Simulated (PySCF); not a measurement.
**CO2 (carbon dioxide) at wB97X/cc-pVTZ**

What is the vertical ionisation energy of CO2 (carbon dioxide) at wB97X/cc-pVTZ? Input form: a Python script.

The results are computed with PySCF 2.14.0.

6 further runs of the same task are left out: 6 set aside as unsound or not needed.

**What is known from experiment.**

High-resolution infrared absorption of the gas in a long-path cell gives band centres for ¹²C¹⁶O₂ of 1932.477 ± 0.004 cm⁻¹ (3ν₂) and 2076.890 ± 0.003 cm⁻¹ (ν₁+ν₂), two levels mixed by Fermi resonance [2]. The second lies a few hundredths of a cm⁻¹ above the position calculated in the same paper from earlier constants [2], more than its quoted error but immaterial for electronic structure. In ¹³C¹⁶O₂ the ν₁+ν₂ band is at 2037.093 ± 0.006 cm⁻¹ [2]. Hot bands of ¹²C¹⁶O₂, which are differences between excited levels, lie at 2093.356 ± 0.004 and 2129.769 ± 0.005 cm⁻¹ [2].

Rotational constants of the excited ¹²C¹⁶O₂ levels, for the c and d components of the l-doublets, are 0.390723 and 0.391677 cm⁻¹ (3ν₂) and 0.390377 and 0.391311 cm⁻¹ (ν₁+ν₂) [2]. The c component of ν₁+ν₂ in ¹³C¹⁶O₂ has 0.39004 cm⁻¹ [2], almost unchanged because carbon sits at the centre of mass. None of these is an equilibrium constant.

Coherent Raman spectra taken in a laminar methane/air diffusion flame show the ν₁/2ν₂ Fermi dyad at 1285 and 1388 cm⁻¹, with hot-band peaks at 1265 and 1409 cm⁻¹ [13]. Neither main peak is a pure symmetric stretch; the harmonic frequency falls between them.

Reference works give a C=O length of 1.162 Å from spectroscopy [9], an average dipole polarizability of 2.911 × 10⁻²⁴ cm³ [11] and a proton affinity of 540.5 kJ/mol [12]. For the gas they give a formation enthalpy of −94.1 kcal/mol at 298 K [4], a standard entropy of 213.6 J/(mol K) [14] and a room-temperature Cv of 6.86 cal/(mol K) [5].

Oxygen K-edge energies come from photoion yield, calibrated on X-ray emission of helium-like nitrogen, and carry ±0.04 eV. The main resonance is a barely resolved blend, fitted with O 1s→π* at 535.334 eV and a component tentatively assigned to 3sσ at 535.582 eV [3]. Rydberg peaks follow at 538.487 eV (3pπu) and 539.595 eV (3dπg) [8]. Between them, 538.720 eV is a blend of 3pσu and 3pπu, while 538.908 and 539.197 eV are both assigned to 4sσg with 3pσu [3], so these three test single transitions less sharply.

Complexation energies converted from infrared enthalpies in liquid argon are −19.8 ± 0.8 kJ/mol with trimethylamine, averaged over ¹²CO₂ and ¹³CO₂ [10], and −16.6 ± 0.8 kJ/mol with dimethyl ether, quoted from earlier work [10].

Two-photon photoelectron spectra from an X-ray laser put the double core-hole ionisation potentials at 1173.2 ± 1.6 eV (both holes in one O 1s shell) and 848.6 ± 1.6 eV (one each in O 1s and C 1s) [6]. Electron coincidence measurements place the former 3.75 ± 0.4 eV below its counterpart in CO [7].

The most doubtful value is the change of ¹³C shielding caused by helium at room temperature, 2.47 ± 0.21 ppm mL/mol after subtraction of an estimated bulk susceptibility term [1]. It stands well above the calculation in the same paper [1], by more than the errors given for the two.

Sources

[1] "Weak intermolecular interactions in gas-phase NMR" (2011, arXiv:1107.5261)
[2] "Absorption Bands of Carbon Dioxide From 5.3 to 4.6 Microns" (1963, doi:10.6028/jres.067A.020)
[3] "A new benchmark of soft X-ray transition energies of Ne, CO2, and SF6: paving a pathway towards ppm accuracy" (2022, doi:10.1140/epjd/s10053-022-00355-0)
[4] a printed reference work, on thermochemistry and bonding of p-block element oxides
[5] a printed reference work, on kinetic theory and specific heats of gases
[6] "Experimental Verification of the Chemical Sensitivity of Two-Site Double Core-Hole States Formed by an X-ray FEL" (2012, arXiv:1205.0423)
[7] "Specific chemical bond relaxation unravelled by analysis of shake-up satellites in the oxygen single site double core hole spectrum of CO$_2$" (2021, arXiv:2105.13918)
[8] "A new benchmark of soft X-ray transition energies of Ne, CO$_2$, and SF$_6$: paving a pathway towards ppm accuracy" (2022, arXiv:2203.03725)
[9] a printed reference work, on spectroscopic constants of small gas molecules
[10] "A Combined Experimental/Quantum-Chemical Study of Tetrel, Pnictogen, and Chalcogen Bonds of Linear Triatomic Molecules" (2021, doi:10.3390/molecules26226767)
[11] a printed reference work, on average electric dipole polarizabilities of molecules
[12] a printed reference work, on gas-phase proton affinities of small molecules
[13] "The ro-vibrational $\nu_2$ mode spectrum of methane investigated by ultrabroadband coherent Raman spectroscopy" (2023, arXiv:2307.12740)
[14] a printed reference work, on thermochemical and physical properties of inorganic compounds

The runs below aren't set against these values.

## 1. The structure to begin with

CO2 has 3 atoms, charge 0, and is taken as a singlet. As SMILES, `O=C=O`. Geometry: relaxed at GFN2-xTB.

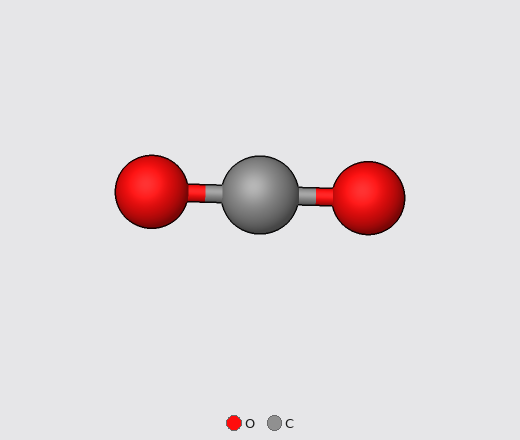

The structure, seen from a chosen angle (oxygen red, carbon grey).

## 2. The energy at wB97X/cc-pVTZ

calc.py

```python
from pyscf import gto, dft

molecule = gto.Mole()
molecule.atom = '''
O      0.694229    -2.039940     0.164803
C      0.000321     0.000170     0.000189
O     -0.694550     2.039770    -0.164973
'''
molecule.max_memory = 1860
molecule.verbose = 4
molecule.basis = 'cc-pvtz'
molecule.unit = 'bohr'
molecule.build()

mf = dft.RKS(molecule)
mf.xc = 'wb97x'
mf.conv_tol = 1e-10
mf.grids.level = 5
mf.kernel()
if not mf.converged:
    mf = mf.newton().run(mf.mo_coeff, mf.mo_occ)

energy = mf.e_tot
print('E = %.10f Eh' % energy)
```

Launch:

```bash
$ OMP_NUM_THREADS=1 python calc.py
```

Log:

```text
PySCF version 2.14.0

[INPUT] num. atoms = 3
[INPUT] num. electrons = 22
[INPUT] charge = 0
[INPUT] spin (= nelec alpha-beta = 2S) = 0
[INPUT] symmetry False subgroup None
[INPUT] Mole.unit = bohr
[INPUT] Symbol           X                Y                Z      unit          X                Y                Z       unit  Magmom
[INPUT]  1 O      0.367370165960  -1.079489759644   0.087209991891 AA    0.694229000000  -2.039940000000   0.164803000000 Bohr   0.0
[INPUT]  2 C      0.000169865885   0.000089960126   0.000100014493 AA    0.000321000000   0.000170000000   0.000189000000 Bohr   0.0
[INPUT]  3 O     -0.367540031844   1.079399799518  -0.087299952017 AA   -0.694550000000   2.039770000000  -0.164973000000 Bohr   0.0

nuclear repulsion = 59.2289675044755
number of shells = 27
number of NR pGTOs = 126
number of NR cGTOs = 90
basis = cc-pvtz
ecp = {}

******** <class 'pyscf.dft.rks.RKS'> ********
method = RKS
initial guess = minao
damping factor = 0
level_shift factor = 0
DIIS = <class 'pyscf.scf.diis.CDIIS'>
diis_start_cycle = 1
diis_space = 8
diis_damp = 0
SCF conv_tol = 1e-10
SCF conv_tol_grad = None
SCF max_cycles = 50
direct_scf = True
direct_scf_tol = 1e-13
XC library pyscf.dft.libxc version 7.0.0
    S. Lehtola, C. Steigemann, M. J.T. Oliveira, and M. A.L. Marques.,  SoftwareX 7, 1–5 (2018)
XC functionals = wb97x
radial grids:
    Treutler-Ahlrichs [JCP 102, 346 (1995); DOI:10.1063/1.469408] (M4) radial grids

becke partition: Becke, JCP 88, 2547 (1988); DOI:10.1063/1.454033
pruning grids: <function nwchem_prune>
grids dens level: 5
symmetrized grids: False
atomic radii adjust function: <function treutler_atomic_radii_adjust>
small_rho_cutoff = 0
Set gradient conv threshold to 1e-05
Initial guess from minao.
tot grids = 128936
init E= -189.156832803874
  HOMO = -0.468083312552372  LUMO = 0.0592120658827652  gap/eV = 14.34844
cycle= 1 E= -188.465616621863  delta_E= 0.691  |g|= 0.885  |ddm|=  1.6
  HOMO = -0.41578030846319  LUMO = 0.118936037599253  gap/eV = 14.55037
cycle= 2 E= -188.427923197716  delta_E= 0.0377  |g|= 1.09  |ddm|= 0.697
  HOMO = -0.483643931855181  LUMO = 0.135923154377587  gap/eV = 16.85928
cycle= 3 E= -188.608942855988  delta_E= -0.181  |g|= 0.0365  |ddm|= 0.344
  HOMO = -0.478926353353342  LUMO = 0.143134643122942  gap/eV = 16.92714
cycle= 4 E= -188.609182695808  delta_E= -0.00024  |g|= 0.0106  |ddm|= 0.0234
  HOMO = -0.480791993776758  LUMO = 0.142384227975657  gap/eV = 16.95749
cycle= 5 E= -188.609209077959  delta_E= -2.64e-05  |g|= 0.00226  |ddm|= 0.00835
  HOMO = -0.48027260946159  LUMO = 0.142716862422485  gap/eV = 16.95241
cycle= 6 E= -188.609210543609  delta_E= -1.47e-06  |g|= 0.000424  |ddm|= 0.00218
  HOMO = -0.480367684196863  LUMO = 0.142641701744665  gap/eV = 16.95295
cycle= 7 E= -188.609210607196  delta_E= -6.36e-08  |g|= 0.000167  |ddm|= 0.000543
  HOMO = -0.480371206773988  LUMO = 0.142640025490901  gap/eV = 16.95300
cycle= 8 E= -188.60921061028  delta_E= -3.08e-09  |g|= 0.000118  |ddm|= 0.00012
  HOMO = -0.480371726372941  LUMO = 0.142640337580443  gap/eV = 16.95302
cycle= 9 E= -188.609210612671  delta_E= -2.39e-09  |g|= 3.72e-06  |ddm|= 5.74e-05
  HOMO = -0.48037201960473  LUMO = 0.142640324294273  gap/eV = 16.95303
cycle= 10 E= -188.609210612678  delta_E= -7.45e-12  |g|= 4.95e-07  |ddm|= 9.79e-06
  HOMO = -0.480371997227258  LUMO = 0.142640301739288  gap/eV = 16.95303
Extra cycle  E= -188.609210612677  delta_E= 1.05e-12  |g|= 3.57e-07  |ddm|= 1.08e-06
converged SCF energy = -188.609210612677
E = -188.6092106127 Eh
```

Wall time 13 s (1 thread of Arm Neoverse V1, shared host); peak memory 0.43 GiB.

## 3. The doublet cation, same level

start.xyz

```xyz
3

O      0.367370    -1.079490     0.087210
C      0.000170     0.000090     0.000100
O     -0.367540     1.079400    -0.087300
```

job.py

```python
from pyscf import gto, dft

mol = gto.M(
    atom='start.xyz',
    verbose=3,
    max_memory=1860,
    basis='cc-pvtz',
    charge=1,
    spin=1,
)

ks = dft.UKS(mol)
ks.xc = 'wb97x'
ks.conv_tol = 1e-10
ks.grids.level = 5
ks.kernel()
if not ks.converged:
    ks = ks.newton().run(ks.mo_coeff, ks.mo_occ)

e_final = ks.e_tot
print('Final energy', e_final)
```

Launch:

```bash
$ OMP_NUM_THREADS=1 python job.py
```

Log:

```text
converged SCF energy = -188.101221904295  <S^2> = 0.78470881  2S+1 = 2.0344128
Final energy -188.1012219042951
```

Wall time 22 s (1 thread of Arm Neoverse V1, shared host); peak memory 0.44 GiB.

## 4. Summary of results

Level: wB97X/cc-pVTZ.

| quantity | value |
| --- | --- |
| singlet CO2: total energy | -188.60921 Eh |
| singlet CO2: dipole moment | 0.00 D |
| singlet CO2: HOMO energy | -13.07 eV |
| singlet CO2: LUMO energy | 3.88 eV |
| singlet CO2: HOMO–LUMO gap | 16.95 eV |
| doublet cation: total energy | -188.10122 Eh |
| doublet cation: HOMO energy (highest over α and β) | -22.93 eV |
| doublet cation: LUMO energy (lowest over α and β) | -14.53 eV |
| doublet cation: ⟨S²⟩ | 0.785 |
| vertical ionisation energy (to the doublet cation) | 13.823 eV |

In words: The vertical ionisation energy comes to 13.82 eV (1334 kJ/mol). The negative HOMO energy of the first species, 13.07 eV, lies 0.75 eV below that difference. Mulliken charges (singlet CO2) run from -0.17 on O1 to +0.35 on C2. Mulliken charges (doublet cation) run from +0.25 on O1 to +0.50 on C2; they depend strongly on the basis.
